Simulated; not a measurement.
# One shape, several levels: BH (SMILES [BH])

Wanted: a comparison of 6 runs (UPBE/3-21G, UPBE0/3-21G, r2SCAN/3-21G, wB97X/def2-TZVP, UMP2/3-21G, CCSD(T)/def2-TZVP) of BH. 

The calculation is run with an electronic-structure code.

60 further runs of the same task are left out: 60 set aside as unsound or not needed.

**Experimental background.**

The sharpest test is rotational. For ¹¹BH in its ground state, X¹Σ⁺ (v=0), the J=1–0 transition lies at 708309.211 MHz with hyperfine structure removed, uncertain by 9 kHz [5]. It was measured by millimetre-wave spectroscopy with fluorescence detection, in a supersonic beam made by photodissociating diborane in argon [5]. The frequency is close to 2B₀, not B₀ itself.

The same work gives ground-state ¹¹B constants: a quadrupole coupling eq₀Q of −6.43 ± 0.05 MHz and a nuclear spin-rotation constant of 0.410 ± 0.005 MHz [5]. Both test a calculation to about 1%.

Constants for the excited A¹Π (v=0) state come from fitting six components to the optical R(0) line [5] and are much coarser. The ¹¹B quadrupole couplings are eq₀Q = 30 ± 6 MHz and eq₂Q = −27 ± 6 MHz [5], good only for a rough comparison, and the sign and size of eq₂Q depend on the convention used to define it. The nuclear spin–electron orbital constants are 108 ± 11 MHz for ¹¹B and 36 ± 5 MHz for ¹H [5].

Reference works give a bond length of 1.232 Å [4] or 1.233 Å [6], and a harmonic frequency ωₑ of 2366.9 cm⁻¹ [4]. The latter compares directly with a computed harmonic frequency, not with an observed fundamental.

The compiled thermochemistry is looser. The standard enthalpy of formation of the gas is given as 443 ± 8 kJ/mol [1]; an older figure is 449.61 kJ/mol at 298 K [2, 3], with 446.4 kJ/mol at 0 K [3]. The older 298 K figure falls within the uncertainty of the first, so these values cannot separate methods that differ by a few kJ/mol.

The compiled bond enthalpy at 298 K is 79 ± 1 kcal/mol [7], and the atomization energy is 79.1 kcal/mol [8]. Both are old and appear low, since later work gives about 82 kcal/mol.

Zero-point motion, absent from a static calculation, lowers the dissociation energy by roughly 3 kcal/mol and the rotational frequency by roughly 2%.

Sources

[1] a printed reference work, on thermochemical and electrochemical data tables
[2] a printed reference work, on thermochemical data of aluminium and boron compounds
[3] a printed reference work, on gas-phase heats of formation of small molecules
[4] a printed reference work, on ab initio calculations of small molecule properties
[5] "Vibrational branching ratios and hyperfine structure of $^{11}$BH and its suitability for laser cooling" (2014, arXiv:1404.6174)
[6] a printed reference work, on bond force constants and lengths of diatomic molecules
[7] a printed reference work, on ionic radii and diatomic bond strengths tables
[8] a printed reference work, on bond energies and atomization of binary compounds

This is context; the session makes no direct comparison.

### 1 The system as given

BH: 2 atoms, total charge 0, spin state singlet. SMILES: `[BH]`. The H2–B1 distance was set to 3.081 Å, away from the relaxed value.

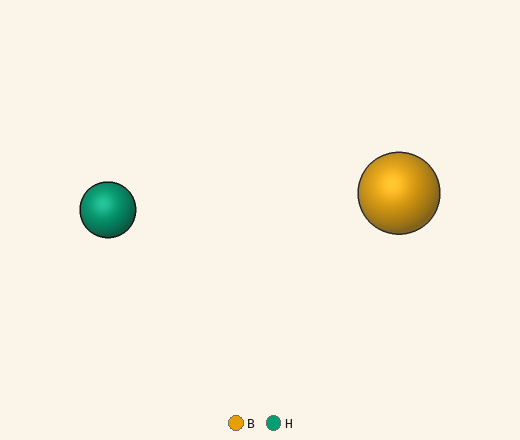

The structure, seen from a chosen angle (boron amber, hydrogen teal).

### 2 The energy at UPBE/3-21G (run 1)

Contents of job.yaml:

```yaml
crystal:
  periodic: [false, false, false]
  atoms:
    - {symbol: B, position_ang: [0.000000, 0.000000, -1.848600]}
    - {symbol: H, position_ang: [0.000000, 0.000000, 1.232400]}
basis:
  gaussian:
    orbitals: 3-21G.json
magnetization:
  spin_polarized: true
  initial_magnetization: 0
hamiltonian:
  xc: {name: PBE}
accuracy: high
```

The basis set 3-21G is read from a file made from the Basis Set Exchange's data (not shown).

On the command line:

```console
dft run job.yaml --threads 1 --pin off --max-ram 2610MiB --events-out events.jsonl --progress --plain --runs-dir runs
```

Output:

```text
Warning: RAYON_NUM_THREADS=1 ignored (pool sized by the plan → 1); use --threads N
Functional definition: PBE
  name "PBE"
  parameter kappa = 0.804
  parameter beta = 0.06672455060314922
  exchange = pbe_x(kappa = kappa, mu = beta*pi^2/3)
  correlation = pbe_c(beta = beta)
206 factors; integrals over basis functions are off by at most 1.4e-8 eV
mean field evaluation 1: about -674.1329 eV, gradient 1.4e1 eV
mean field evaluation 2: about -662.6628 eV, gradient 2.3e1 eV
mean field evaluation 4: about -674.4439 eV, gradient 1.3e1 eV
mean field evaluation 8: about -674.4448 eV, gradient 1.3e1 eV
mean field evaluation 16: about -678.8880 eV, gradient 1.0e-8 eV
mean field evaluation 32: about -679.3283 eV, gradient 3.0e-4 eV
mean field evaluation 64: about -679.3283 eV, gradient 5.4e-8 eV
mean field evaluation 96: about -679.3071 eV, gradient 4.4e-1 eV
mean field -679.32831176 eV, -24.9648549919 hartree, gradient 4.9e-8 eV, S^2 0.820244; 9 other end points of the search recorded, 0 dependent functions left out
reference -679.32831373 eV, -24.9648550645 hartree; 3, 3 occupied and 8, 8 virtual orbitals, 206 factors
Total energy: -679.32831373 eV, -24.9648550645 hartree
```

Run time: 1.8 s. Hardware: 1 thread of Arm Neoverse V1, shared host.

### 3 The energy at UPBE0/3-21G (run 2)

Contents of molecule.yaml:

```yaml
crystal:
  periodic: [false, false, false]
  atoms:
    - {symbol: B, position_ang: [0.000000, 0.000000, -1.848600]}
    - {symbol: H, position_ang: [0.000000, 0.000000, 1.232400]}
basis:
  gaussian:
    orbitals: 3-21G.json
total_charge: 0
magnetization:
  spin_polarized: true
hamiltonian:
  xc: pbe0
accuracy: high
```

The basis set 3-21G is read from a file made from the Basis Set Exchange's data (not shown).

On the command line:

```console
dft run molecule.yaml --threads 1 --pin off --max-ram 2610MiB --events-out events.jsonl --progress --plain --runs-dir runs
```

Output:

```text
Warning: RAYON_NUM_THREADS=1 ignored (pool sized by the plan → 1); use --threads N
Functional definition: PBE0
  name "PBE0"
  parameter a = 0.25
  parameter kappa = 0.804
  parameter beta = 0.06672455060314922
  exchange = (1 - a)*pbe_x(kappa = kappa, mu = beta*pi^2/3) + a*exact_x
  correlation = pbe_c(beta = beta)
206 factors; integrals over basis functions are off by at most 1.4e-8 eV
mean field evaluation 1: about -674.3142 eV, gradient 1.3e1 eV
mean field evaluation 2: about -664.0317 eV, gradient 2.1e1 eV
mean field evaluation 4: about -671.4204 eV, gradient 1.8e1 eV
mean field evaluation 8: about -678.6497 eV, gradient 3.2e-3 eV
mean field evaluation 16: about -678.8791 eV, gradient 1.5e0 eV
mean field evaluation 32: about -679.6003 eV, gradient 1.9e-5 eV
mean field evaluation 64: about -679.6003 eV, gradient 5.0e-3 eV
mean field -679.60032814 eV, -24.9748514094 hartree, gradient 1.7e-8 eV, S^2 0.904192; 5 other end points of the search recorded, 0 dependent functions left out
reference -679.60032963 eV, -24.9748514642 hartree; 3, 3 occupied and 8, 8 virtual orbitals, 206 factors
Total energy: -679.60032963 eV, -24.9748514642 hartree
```

Run time: 1.4 s. Hardware: 1 thread of Arm Neoverse V1, shared host.

Runs 3 to 5 aren't shown in full; the table further down has their settings and results.

### 4 The energy at CCSD(T)/def2-TZVP (run 6)

Contents of molecule.yaml:

```yaml
crystal:
  periodic: [false, false, false]
  atoms:
    - {symbol: B, position_ang: [0.000000, 0.000000, -1.848600]}
    - {symbol: H, position_ang: [0.000000, 0.000000, 1.232400]}
basis:
  gaussian: {orbitals: def2-TZVP}
correlation: {method: ccsd_t, frozen_orbitals: {B: 1, H: 0}}
accuracy: high
scf: {omitted_lower_state_checks: [cluster_reference, increment]}
```

On the command line:

```console
dft run molecule.yaml --threads 1 --pin off --max-ram 2610MiB --events-out events.jsonl --progress --plain --runs-dir runs
```

Output:

```text
Warning: RAYON_NUM_THREADS=1 ignored (pool sized by the plan → 1); use --threads N
[... 12 lines left out ...]
1 core orbitals not correlated: weight in the atoms' cores, before any rotation towards them, 1.000 or more for the frozen orbitals, at most 0.000 for the correlated occupied ones
[... 31 lines left out ...]
WARN: these amplitudes may be one of several solutions (largest doubles amplitude 0.60, level shift 2.19 eV)
Total energy: -683.23759269 eV, -25.1085184164 hartree
Checks for a lower state left out: cluster_reference, increment
```

Wall time 0.28 s (1 thread of Arm Neoverse V1, shared host).

### 5 Overview of the runs

```
run              level  frozen core orbitals  energy (Eh)  wall time
  1         UPBE/3-21G                     –   -24.964855      1.8 s
  2        UPBE0/3-21G                     –   -24.974851      1.4 s
  3       r2SCAN/3-21G                     –   -24.968203     0.84 s
  4    wB97X/def2-TZVP                     –   -25.115905        2 s
  5         UMP2/3-21G                     1   -24.910306     0.16 s
  6  CCSD(T)/def2-TZVP                     1   -25.108518     0.28 s
```

### 6 Outcome

```
                                         quantity         value
                              run 6: total energy  -25.10852 Eh
run 6: correlation energy (1 core orbital frozen)    -161.4 mEh
                            run 6: (T) correction    -13.43 mEh
                             run 6: T1 diagnostic         0.138
```

In words: Totals of different functionals can't be ranked against each other. In run 6 the T1 diagnostic is large, so a single reference may not serve. In run 6 the log says that unrestricted orbitals would lower the reference, so the values rest on an unstable closed-shell determinant (other closed-shell runs at this shape may share the fault). Spin contamination of the reference: run 5 ⟨S²⟩ = 0.97, run 2 ⟨S²⟩ = 0.90, run 1 ⟨S²⟩ = 0.82. Where it is this large, the reference is a mixture of spin states, and values that rest on it are in doubt. All runs together took 6.6 s, the longest 2 s.
